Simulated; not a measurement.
# GaAs (F-43m): from the first guess to the electronic structure, part 1 of 2

Task: find the zero-pressure cell of GaAs (F-43m) and describe its electrons.

Program: an electronic-structure code. Level of theory: DFT PBE, scalar-relativistic, plane waves, PAW. These are calculated values, not measurements.

1 further run of the same task is left out (it didn't finish).

**What was measured.**

From a printed reference work, textbook, for a bulk crystal of GaAs at 298 K: lattice constant a 5.65325 ± 0.00002 Å.

“Evidence of valence band perturbations in GaAsN/GaAs(001): A combined variable-angle spectroscopic ellipsometry and modulated photoreflectance investigation”, 2008, arxiv:0805.2212 reports, for a bulk crystal of GaAs at 300 K: band gap 1.412 ± 0.01 eV (direct).

The results are compared with them further down.

## (1) Starting point

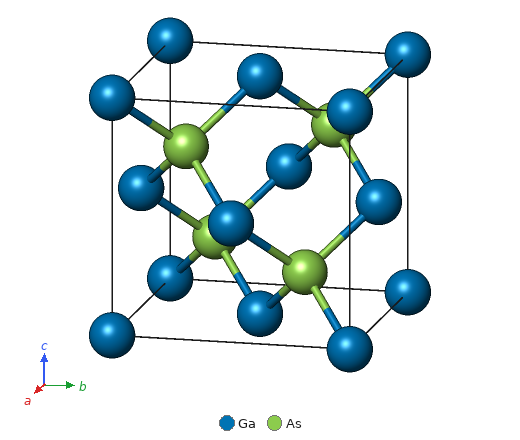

Start, viewed slightly off an axis; gallium blue, arsenic green. Atoms on the faces are drawn again on the opposite ones. The cell drawn here is the conventional one.

Structure file:

```
CELL_PARAMETERS angstrom
0.00000 2.83624 2.83624
2.83624 0.00000 2.83624
2.83624 2.83624 0.00000
ATOMIC_POSITIONS crystal
Ga 0.00000 0.00000 0.00000
As 0.75000 0.75000 0.75000
```

## (2) The first run

Input file input.yaml:

```yaml
crystal:
  lattice:
    - [0.0, 2.8362415972, 2.8362415972]
    - [2.8362415972, 0.0, 2.8362415972]
    - [2.8362415972, 2.8362415972, 0.0]
  atoms:
    - { symbol: Ga, position: [0.0, 0.0, 0.0] }
    - { symbol: As, position: [0.75, 0.75, 0.75] }
basis:
  ecutwfc: 420
  ecutrho_ratio: 4
kpoints:
  mp_grid: { grid: [10, 10, 10] }
hamiltonian:
  xc: pbe
scf:
  occupations: { method: gaussian, width: 0.05 }
output:
  forces: true
  stress: true
  eigenvalues: true
```

Command:

```sh
$ dft run input.yaml --threads 4 --pin off --max-ram 7168MiB --backend cpu --events-out ev --progress --plain --runs-dir out
```

Output (excerpt; [...] marks lines left out):

```text
Warning: RAYON_NUM_THREADS=4 ignored (pool sized by the plan → 4); use --threads N
[...]
Pseudopotentials: kind: paw
Pseudopotential: Ga, paw, valence charge 13, recommended cutoff 420 eV (normal), Ga.paw
Pseudopotential: As, paw, valence charge 15, recommended cutoff 420 eV (normal), As.paw
Functional definition: PBE
[...]
Crystal: 2 atoms, lattice volume = 45.631 Å³
Basis set: ecut = 420 eV, 893 PW (Γ), exchange–correlation on 54×54×54 points (8 copies of the dense FFT grid, shifted against one another)
Bands: 18, of which v1, the nominal top of the filled ones, is band 14 counted from 1 (13 counted from 0)
Symmetry: 24 space group operations
Space group: F-43m (ITA 216), of the structure as read, at distance tolerance 3.6e-5 Å
k-points: 47 of 1000 (time reversal used)
[...]
SCF iter   1: F=—  HF=-8639.847166 eV  |F-HF|=—  |Δ(HF+E_count)|=         —  Δρ=1.85e-3  dr2=2.70e-3  ethr=1.77e-3  ⟨swp⟩=5.9  Hψ=4074  notcnv=0
[...]
SCF iter   6: F=-8639.846006 eV  HF=-8639.846006 eV  |F-HF|=9.46e-11  |Δ(HF+E_count)|=   5.96e-7  Δρ=5.73e-6  dr2=2.49e-8  ethr=3.57e-10  ⟨swp⟩=3.1  Hψ=3621  notcnv=0
[...]
SCF converged after 6 iterations
Free energy (F): -8639.846006 eV
[...]
E sigma→0 (E₀):  -8639.846006 eV
Fermi energy:    8.271586 eV
[...]
--- Forces (eV/Å), atoms counted from 1 ---
  atom   1  Ga    -0.00000000     0.00000000    -0.00000000
  atom   2  As     0.00000000    -0.00000000    -0.00000000
[...]
--- Stress (GPa, compression-positive) ---
        2.546075       0.000000      -0.000000
        0.000000       2.546075       0.000000
       -0.000000       0.000000       2.546075
  P = ⅓ Tr σ = 2.5461 GPa (25.461 kbar)
--- Band table (eV; the first three rows and the last of 47) ---
  k-point 0: bands = ["-27.0775", "-27.0775", "-27.0775", "-27.0681", "-27.0681", "-6.7154", "-6.7154", "-6.7154", "-6.6389", "-6.6389", "-4.6087", "8.0477", "8.0477", "8.0477", "8.4894", "11.7855", "11.7855", "11.7855"]
[...]
```

Run time: 1.9 s. Hardware: 4 threads of Intel Xeon Platinum 8259CL at 2.50GHz (Skylake/Cascade Lake), shared host; peak memory 0.41 GiB.

Result: volume 22.815 Å³/atom, pressure 2.55 GPa, mesh gap 0.44 eV.

## (3) Volume 23.203 Å³/atom

input.yaml, as its differences from that of step 2:

```diff
@@ -2,5 +2,5 @@
   lattice:
-    - [0.0, 2.8362415972, 2.8362415972]
-    - [2.8362415972, 0.0, 2.8362415972]
-    - [2.8362415972, 2.8362415972, 0.0]
+    - [0.0, 2.8521989482, 2.8521989482]
+    - [2.8521989482, 0.0, 2.8521989482]
+    - [2.8521989482, 2.8521989482, 0.0]
   atoms:
```

Command:

```sh
$ dft run input.yaml --threads 4 --pin off --max-ram 7168MiB --backend cpu --events-out ev --progress --plain --runs-dir out
```

Output (excerpt; [...] marks lines left out):

```text
Warning: RAYON_NUM_THREADS=4 ignored (pool sized by the plan → 4); use --threads N
[...]
[... 4 set-up lines as earlier in the session ...]
[...]
Crystal: 2 atoms, lattice volume = 46.405 Å³
Basis set: ecut = 420 eV, 893 PW (Γ), exchange–correlation on 54×54×54 points (8 copies of the dense FFT grid, shifted against one another)
Bands: 18, of which v1, the nominal top of the filled ones, is band 14 counted from 1 (13 counted from 0)
[... 2 set-up lines as earlier in the session ...]
k-points: 47 of 1000 (time reversal used)
[...]
SCF iter   1: F=—  HF=-8639.856594 eV  |F-HF|=—  |Δ(HF+E_count)|=         —  Δρ=1.87e-3  dr2=2.84e-3  ethr=1.77e-3  ⟨swp⟩=5.9  Hψ=4077  notcnv=0
[...]
SCF iter   6: F=-8639.855421 eV  HF=-8639.855421 eV  |F-HF|=1.76e-9  |Δ(HF+E_count)|=   6.54e-7  Δρ=5.78e-6  dr2=2.69e-8  ethr=3.57e-10  ⟨swp⟩=3.1  Hψ=3659  notcnv=0
[...]
SCF converged after 6 iterations
Free energy (F): -8639.855421 eV
[...]
E sigma→0 (E₀):  -8639.855421 eV
Fermi energy:    7.985804 eV
[...]
--- Forces (eV/Å), atoms counted from 1 ---
  atom   1  Ga    -0.00000000     0.00000000    -0.00000000
  atom   2  As     0.00000000    -0.00000000    -0.00000000
[...]
--- Stress (GPa, compression-positive) ---
        1.368321      -0.000000      -0.000000
        0.000000       1.368321       0.000000
        0.000000       0.000000       1.368321
  P = ⅓ Tr σ = 1.3683 GPa (13.683 kbar)
--- Band table (eV; the first three rows and the last of 47) ---
  k-point 0: bands = ["-27.2842", "-27.2842", "-27.2842", "-27.2754", "-27.2754", "-6.9125", "-6.9125", "-6.9125", "-6.8399", "-6.8399", "-4.7153", "7.8231", "7.8231", "7.8231", "8.1402", "11.5558", "11.5558", "11.5558"]
[...]
```

Run time: 1.5 s. Hardware: 4 threads of Intel Xeon Platinum 8259CL at 2.50GHz (Skylake/Cascade Lake), shared host; peak memory 0.41 GiB.

Read off: volume 23.203 Å³/atom, pressure 1.37 GPa, mesh gap 0.32 eV.

## (4) Stepping to 23.702 Å³/atom

input.yaml, as its differences from that of step 3:

```diff
@@ -2,5 +2,5 @@
   lattice:
-    - [0.0, 2.8521989482, 2.8521989482]
-    - [2.8521989482, 0.0, 2.8521989482]
-    - [2.8521989482, 2.8521989482, 0.0]
+    - [0.0, 2.8725251706, 2.8725251706]
+    - [2.8725251706, 0.0, 2.8725251706]
+    - [2.8725251706, 2.8725251706, 0.0]
   atoms:
```

Command:

```sh
$ dft run input.yaml --threads 4 --pin off --max-ram 7168MiB --backend cpu --events-out ev --progress --plain --runs-dir out
```

Output (excerpt; [...] marks lines left out):

```text
Warning: RAYON_NUM_THREADS=4 ignored (pool sized by the plan → 4); use --threads N
[...]
[... 4 set-up lines as earlier in the session ...]
[...]
Crystal: 2 atoms, lattice volume = 47.405 Å³
Basis set: ecut = 420 eV, 941 PW (Γ), exchange–correlation on 60×60×60 points (8 copies of the dense FFT grid, shifted against one another)
Bands: 18, of which v1, the nominal top of the filled ones, is band 14 counted from 1 (13 counted from 0)
[... 2 set-up lines as earlier in the session ...]
k-points: 47 of 1000 (time reversal used)
[...]
SCF iter   1: F=—  HF=-8639.860771 eV  |F-HF|=—  |Δ(HF+E_count)|=         —  Δρ=1.88e-3  dr2=3.00e-3  ethr=1.77e-3  ⟨swp⟩=5.9  Hψ=4063  notcnv=0
[...]
SCF iter   6: F=-8639.859609 eV  HF=-8639.859609 eV  |F-HF|=7.68e-9  |Δ(HF+E_count)|=   6.37e-7  Δρ=4.71e-6  dr2=1.15e-8  ethr=3.57e-10  ⟨swp⟩=5.6  Hψ=3859  notcnv=0
[...]
SCF converged after 6 iterations
Free energy (F): -8639.859609 eV
[...]
E sigma→0 (E₀):  -8639.859605 eV
Entropy (-TS):   -0.000007 eV (-0.004 meV/atom)
Fermi energy:    7.632787 eV
[...]
--- Forces (eV/Å), atoms counted from 1 ---
  atom   1  Ga    -0.00000000    -0.00000000     0.00000000
  atom   2  As     0.00000000    -0.00000000    -0.00000000
[...]
--- Stress (GPa, compression-positive) ---
        0.003341       0.000000      -0.000000
       -0.000000       0.003341       0.000000
       -0.000000       0.000000       0.003341
  P = ⅓ Tr σ = 0.0033 GPa (0.033 kbar)
--- Band table (eV; the first three rows and the last of 47) ---
  k-point 0: bands = ["-27.5421", "-27.5421", "-27.5421", "-27.5340", "-27.5340", "-7.1585", "-7.1585", "-7.1585", "-7.0907", "-7.0907", "-4.8483", "7.5445", "7.5445", "7.5445", "7.7063", "11.2701", "11.2701", "11.2701"]
[...]
```

Run time: 1.7 s. Hardware: 4 threads of Intel Xeon Platinum 8259CL at 2.50GHz (Skylake/Cascade Lake), shared host; peak memory 0.42 GiB.

This gives: volume 23.702 Å³/atom, pressure 0.00 GPa, mesh gap 0.16 eV.

## (5) The way to zero pressure

```
step  level      mesh  relaxed  volume (Å³/atom)  pressure (GPa)
   2    PBE  10×10×10  nothing            22.815            2.55
   3    PBE  10×10×10  nothing            23.203            1.37
   4    PBE  10×10×10  nothing            23.702            0.00
```

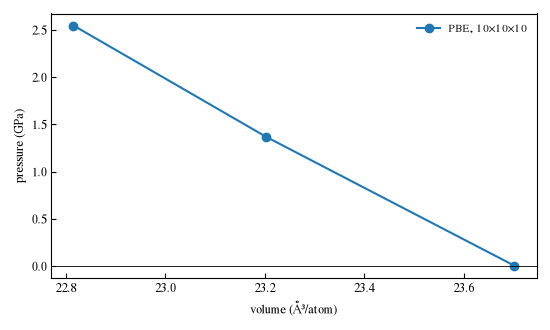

Pressure against volume, run by run.

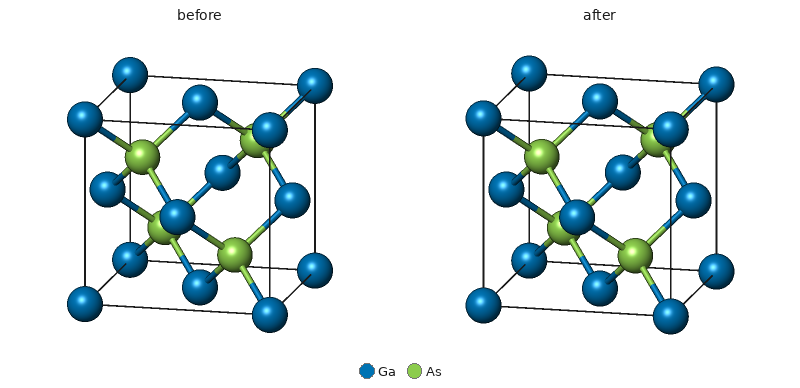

The structure before (left) and after (right), at one scale. Drawn in the start's conventional cell.

The cell before and after:

| cell as typed | before | after | change |
| --- | --- | --- | --- |
| a (Å) | 4.011 | 4.062 | +1.3 % |
| b (Å) | 4.011 | 4.062 | +1.3 % |
| c (Å) | 4.011 | 4.062 | +1.3 % |
| volume (Å³/atom) | 22.815 | 23.702 | +3.9 % |
| shortest distance (Å) | 2.456 | 2.488 | +1.3 % |
| space group | F-43m | F-43m | same |

(Continued in part 2 of 2.)
